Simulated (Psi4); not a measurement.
# DSD-PBEP86/def2-SVP (density fitting for correlation) run of C4H4O (furan)

Aim: the vertical ionisation energy of C4H4O (furan) at DSD-PBEP86/def2-SVP (density fitting for correlation), from 2 runs. 

The results are computed with Psi4 1.11.

3 further runs of the same task are left out: 3 set aside as unsound or not needed.

**Experimental background.**

Furan is a planar aromatic ring of four carbon atoms and one oxygen, with C₂ᵥ symmetry. The atoms are numbered from oxygen, so that C2 and C5 are the α carbons and C3 and C4 the β carbons.

A compiled substitution structure from microwave spectroscopy has C–O bonds of 1.362 Å, C2–C3 bonds of 1.361 Å, a C3–C4 bond of 1.431 Å and a C–O–C angle of 106.6° [6]. Substitution lengths contain residual vibrational effects and can differ from equilibrium ones by a few thousandths of an ångström. The C3–C4 bond is clearly the longest in the ring, but the 0.001 Å between C–O and C2–C3 does not settle their order at equilibrium. The electric dipole moment is given in a reference work as 0.66 D [5].

The first ionisation energy is listed in reference works as 8.88 eV [2] and 8.883 eV [3], which are the same to within rounding. A compiled O 1s binding energy from X-ray photoelectron spectroscopy is 539.4 ± 0.2 eV [4].

At the carbon K-edge, the static X-ray absorption spectrum of un-pumped furan gas, taken in transmission with an attosecond high-harmonic source, has a double peak at about 285.6 and 286.5 eV [7]. The two peaks are assigned to C 1s → π* transitions of the two inequivalent kinds of carbon [7]. They are excitation energies, to be compared with core-excited states and not with C 1s ionisation energies. Their separation is about 0.9 eV.

Positrons bind to the molecule with an energy of 52 ± 5 meV, derived from the shift of the C–H stretch resonance in the energy-resolved annihilation spectrum of the gas [1].

Sources

[1] "Positron annihilation and binding in aromatic and other ring molecules" (2023, arXiv:2312.02779)
[2] a printed reference work, on atmospheric pressure photoionization in mass spectrometry
[3] a printed reference work, on ionisation energies and formation enthalpies of molecules
[4] a printed reference work, on core-level binding energies of small gas molecules
[5] a printed reference work, on electric dipole moments of carbon-containing molecules
[6] a printed reference work, on microwave structures of aromatic five-membered ring molecules
[7] "Non-Adiabatic Electronic and Vibrational Ring-Opening Dynamics resolved with Attosecond Core-Level Spectroscopy" (2022, arXiv:2209.04330)

The runs below aren't set against these values.

## Step 1: The system as given

C4H4O has 9 atoms, charge 0, and is taken as a singlet. SMILES: `c1ccoc1`. The shape is that of a PBE0-D4/def2-TZVP optimisation.

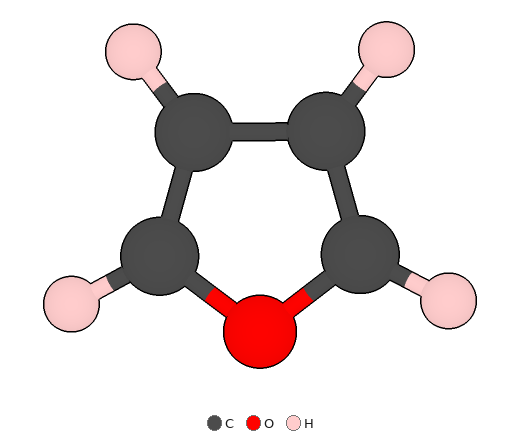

Viewed from a chosen angle; carbon dark grey, oxygen red, hydrogen pink.

## Step 2: The energy at DSD-PBEP86/def2-SVP (density fitting for correlation)

calc.py

```python
import psi4

psi4.set_memory(1600000000)
psi4.set_num_threads(1)
psi4.core.set_output_file('run.log', False)

m = psi4.geometry("""
0 1
C      0.281100     0.977400    -0.084000
C      0.817600    -0.248800    -0.579600
C     -0.000500    -1.224800    -0.122600
O     -1.001000    -0.697400     0.616400
C     -0.817300     0.641100     0.630900
H      0.663600     1.973100    -0.240900
H      1.694300    -0.382300    -1.192800
H     -0.006600    -2.296600    -0.230700
H     -1.542600     1.212000     1.186300
symmetry c1
no_reorient
no_com
""")

options = {'basis': 'def2-SVP', 'puream': True, 'e_convergence': 1e-09, 'd_convergence': 1e-08, 'scf_type': 'pk', 'dft_radial_points': 99, 'dft_spherical_points': 590, 'num_frozen_docc': 5}
psi4.set_options(options)

energy_value = psi4.energy("dsd-pbep86")
print(f'dsd-pbep86 energy: {energy_value:.10f} Eh')
```

The run is started by

```
python calc.py
```

run.log:

```text
[...]
  Running in c1 symmetry.
[...]
  Nuclear repulsion =  161.791643893696119
[...]
  Multiplicity = 1
[...]
  Nalpha       = 18
  Nbeta        = 18
[...]
    Number of basis functions: 90
[...]
   @RKS iter   1:  -228.90269844751319   -1.54029e-01   4.56932e-03 DIIS/ADIIS
[...]
   @RKS iter  11:  -229.00184586056551   -1.17950e-11   8.34466e-09 DIIS
[...]
    Orbital Energies [Eh]
    ---------------------
    Doubly Occupied:
       1A    -20.124725     2A    -10.917324     3A    -10.917285
       4A    -10.863118     5A    -10.862445     6A     -1.339668
       7A     -0.984985     8A     -0.915828     9A     -0.740889
      10A     -0.704781    11A     -0.678969    12A     -0.581134
      13A     -0.558602    14A     -0.523889    15A     -0.514011
      16A     -0.488814    17A     -0.364911    18A     -0.298480
[...]
  @RKS Final Energy:  -229.00184586056551
   => Energetics <=
    Nuclear Repulsion Energy =            161.7916438936961185
    One-Electron Energy =                -630.3546591723700203
    Two-Electron Energy =                 248.6080766345847906
    DFT Exchange-Correlation Energy =      -9.0469072164764004
    Empirical Dispersion Energy =           0.0000000000000000
    VV10 Nonlocal Energy =                  0.0000000000000000
    Total Energy =                       -229.0018458605655098
[...]
 Multipole Moments:
 ------------------------------------------------------------------------------------
     Multipole            Electronic (a.u.)      Nuclear  (a.u.)        Total (a.u.)
 ------------------------------------------------------------------------------------
 L = 1.  Multiply by 2.5417464519 to convert [e a0] to [Debye]
 Dipole X            :         10.6224504          -10.4197609            0.2026895
 Dipole Y            :          8.0825154           -7.9436527            0.1388626
 Dipole Z            :         -6.7783111            6.6542926           -0.1240185
 Magnitude           :                                                    0.2752207
[...]
```

Standard output:

```text
dsd-pbep86 energy: -229.3737510793 Eh
```

Run time: 18 s. Hardware: 1 thread of Intel Xeon Platinum 8488C (Sapphire Rapids), shared host; peak memory 0.92 GiB.

## Step 3: The doublet cation, same level

c4h4o.xyz

```xyz
9
C4H4O
C      0.281100     0.977400    -0.084000
C      0.817600    -0.248800    -0.579600
C     -0.000500    -1.224800    -0.122600
O     -1.001000    -0.697400     0.616400
C     -0.817300     0.641100     0.630900
H      0.663600     1.973100    -0.240900
H      1.694300    -0.382300    -1.192800
H     -0.006600    -2.296600    -0.230700
H     -1.542600     1.212000     1.186300
```

c4h4o_ase.py

```python
import numpy as np
from ase.calculators.psi4 import Psi4
from ase.io import read

mol = read('c4h4o.xyz')
calc = Psi4(atoms=mol, method='dsd-pbep86', basis='def2-SVP', memory='1600MB', num_threads=1, charge=1, multiplicity=2, label='calc', reference='uks')
calc.psi4.set_options({'puream': True, 'e_convergence': 1e-09, 'd_convergence': 1e-08, 'scf_type': 'pk', 'dft_radial_points': 99, 'dft_spherical_points': 590, 'num_frozen_docc': 5, 'maxiter': 100})
mol.calc = calc

print(f'energy: {mol.get_potential_energy():.6f} eV')
```

The run is started by

```
python c4h4o_ase.py
```

calc.dat:

```text
[...]
  Running in c1 symmetry.
[...]
  Nuclear repulsion =  161.791643893696119
[...]
  Multiplicity = 2
[...]
  Nalpha       = 18
  Nbeta        = 17
[...]
    Number of basis functions: 90
[...]
   @UKS iter   1:  -228.63373192920321    1.14937e-01   3.48919e-03 DIIS/ADIIS
[...]
   @UKS iter  15:  -228.69659884564135   -2.87059e-12   6.43394e-09 DIIS
[...]
   @S^2 Observed:                7.835955130E-01
[...]
    Orbital Energies [Eh]
    ---------------------
    Alpha Occupied:
       1A    -20.377787     2A    -11.216363     3A    -11.216312
       4A    -11.134791     5A    -11.134100     6A     -1.609930
       7A     -1.262523     8A     -1.204762     9A     -1.008773
      10A     -0.972776    11A     -0.933590    12A     -0.855059
      13A     -0.817125    14A     -0.784694    15A     -0.765826
      16A     -0.749751    17A     -0.623514    18A     -0.606780
    Alpha Virtual:
      19A     -0.177067    20A     -0.091200    21A     -0.030966
      22A      0.001361    23A      0.001603    24A      0.024070
      25A      0.035976    26A      0.063573    27A      0.139061
[...]
  @UKS Final Energy:  -228.69659884564135
   => Energetics <=
    Nuclear Repulsion Energy =            161.7916438936961185
    One-Electron Energy =                -620.8027776741208754
    Two-Electron Energy =                 239.2688776051375044
    DFT Exchange-Correlation Energy =      -8.9543426703540874
    Empirical Dispersion Energy =           0.0000000000000000
    VV10 Nonlocal Energy =                  0.0000000000000000
    Total Energy =                       -228.6965988456413470
[...]
 Multipole Moments:
 ------------------------------------------------------------------------------------
     Multipole            Electronic (a.u.)      Nuclear  (a.u.)        Total (a.u.)
 ------------------------------------------------------------------------------------
 L = 1.  Multiply by 2.5417464519 to convert [e a0] to [Debye]
 Dipole X            :         -0.9622795            1.4060030            0.4437235
 Dipole Y            :         -0.6591244            0.9627536            0.3036293
 Dipole Z            :          0.5884392           -0.8599652           -0.2715261
 Magnitude           :                                                    0.6023352
[...]
```

Standard output:

```text
energy: -6232.586382 eV
```

Run time: 30 s. Hardware: 1 thread of Intel Xeon Platinum 8488C (Sapphire Rapids), shared host; peak memory 0.94 GiB.

## Step 4: Results

At DSD-PBEP86/def2-SVP (density fitting for correlation), 5 core orbitals frozen:

| quantity | value |
| --- | --- |
| singlet C4H4O: total energy | -229.37375 Eh |
| singlet C4H4O: HOMO energy (SCF part's orbitals) | -8.12 eV |
| singlet C4H4O: LUMO energy (SCF part's orbitals) | 2.80 eV |
| singlet C4H4O: HOMO–LUMO gap (SCF part's orbitals) | 10.92 eV |
| doublet cation: total energy | -229.04333 Eh |
| doublet cation: HOMO energy (SCF part's orbitals) (highest over α and β) | -16.43 eV |
| doublet cation: LUMO energy (SCF part's orbitals) (lowest over α and β) | -8.54 eV |
| doublet cation: ⟨S²⟩ | 0.784 |
| vertical ionisation energy (to the doublet cation) | 8.991 eV |

Removing an electron at fixed nuclei costs 8.99 eV (207 kcal/mol). The negative HOMO energy of the first species, 8.12 eV, lies 0.87 eV below that difference.
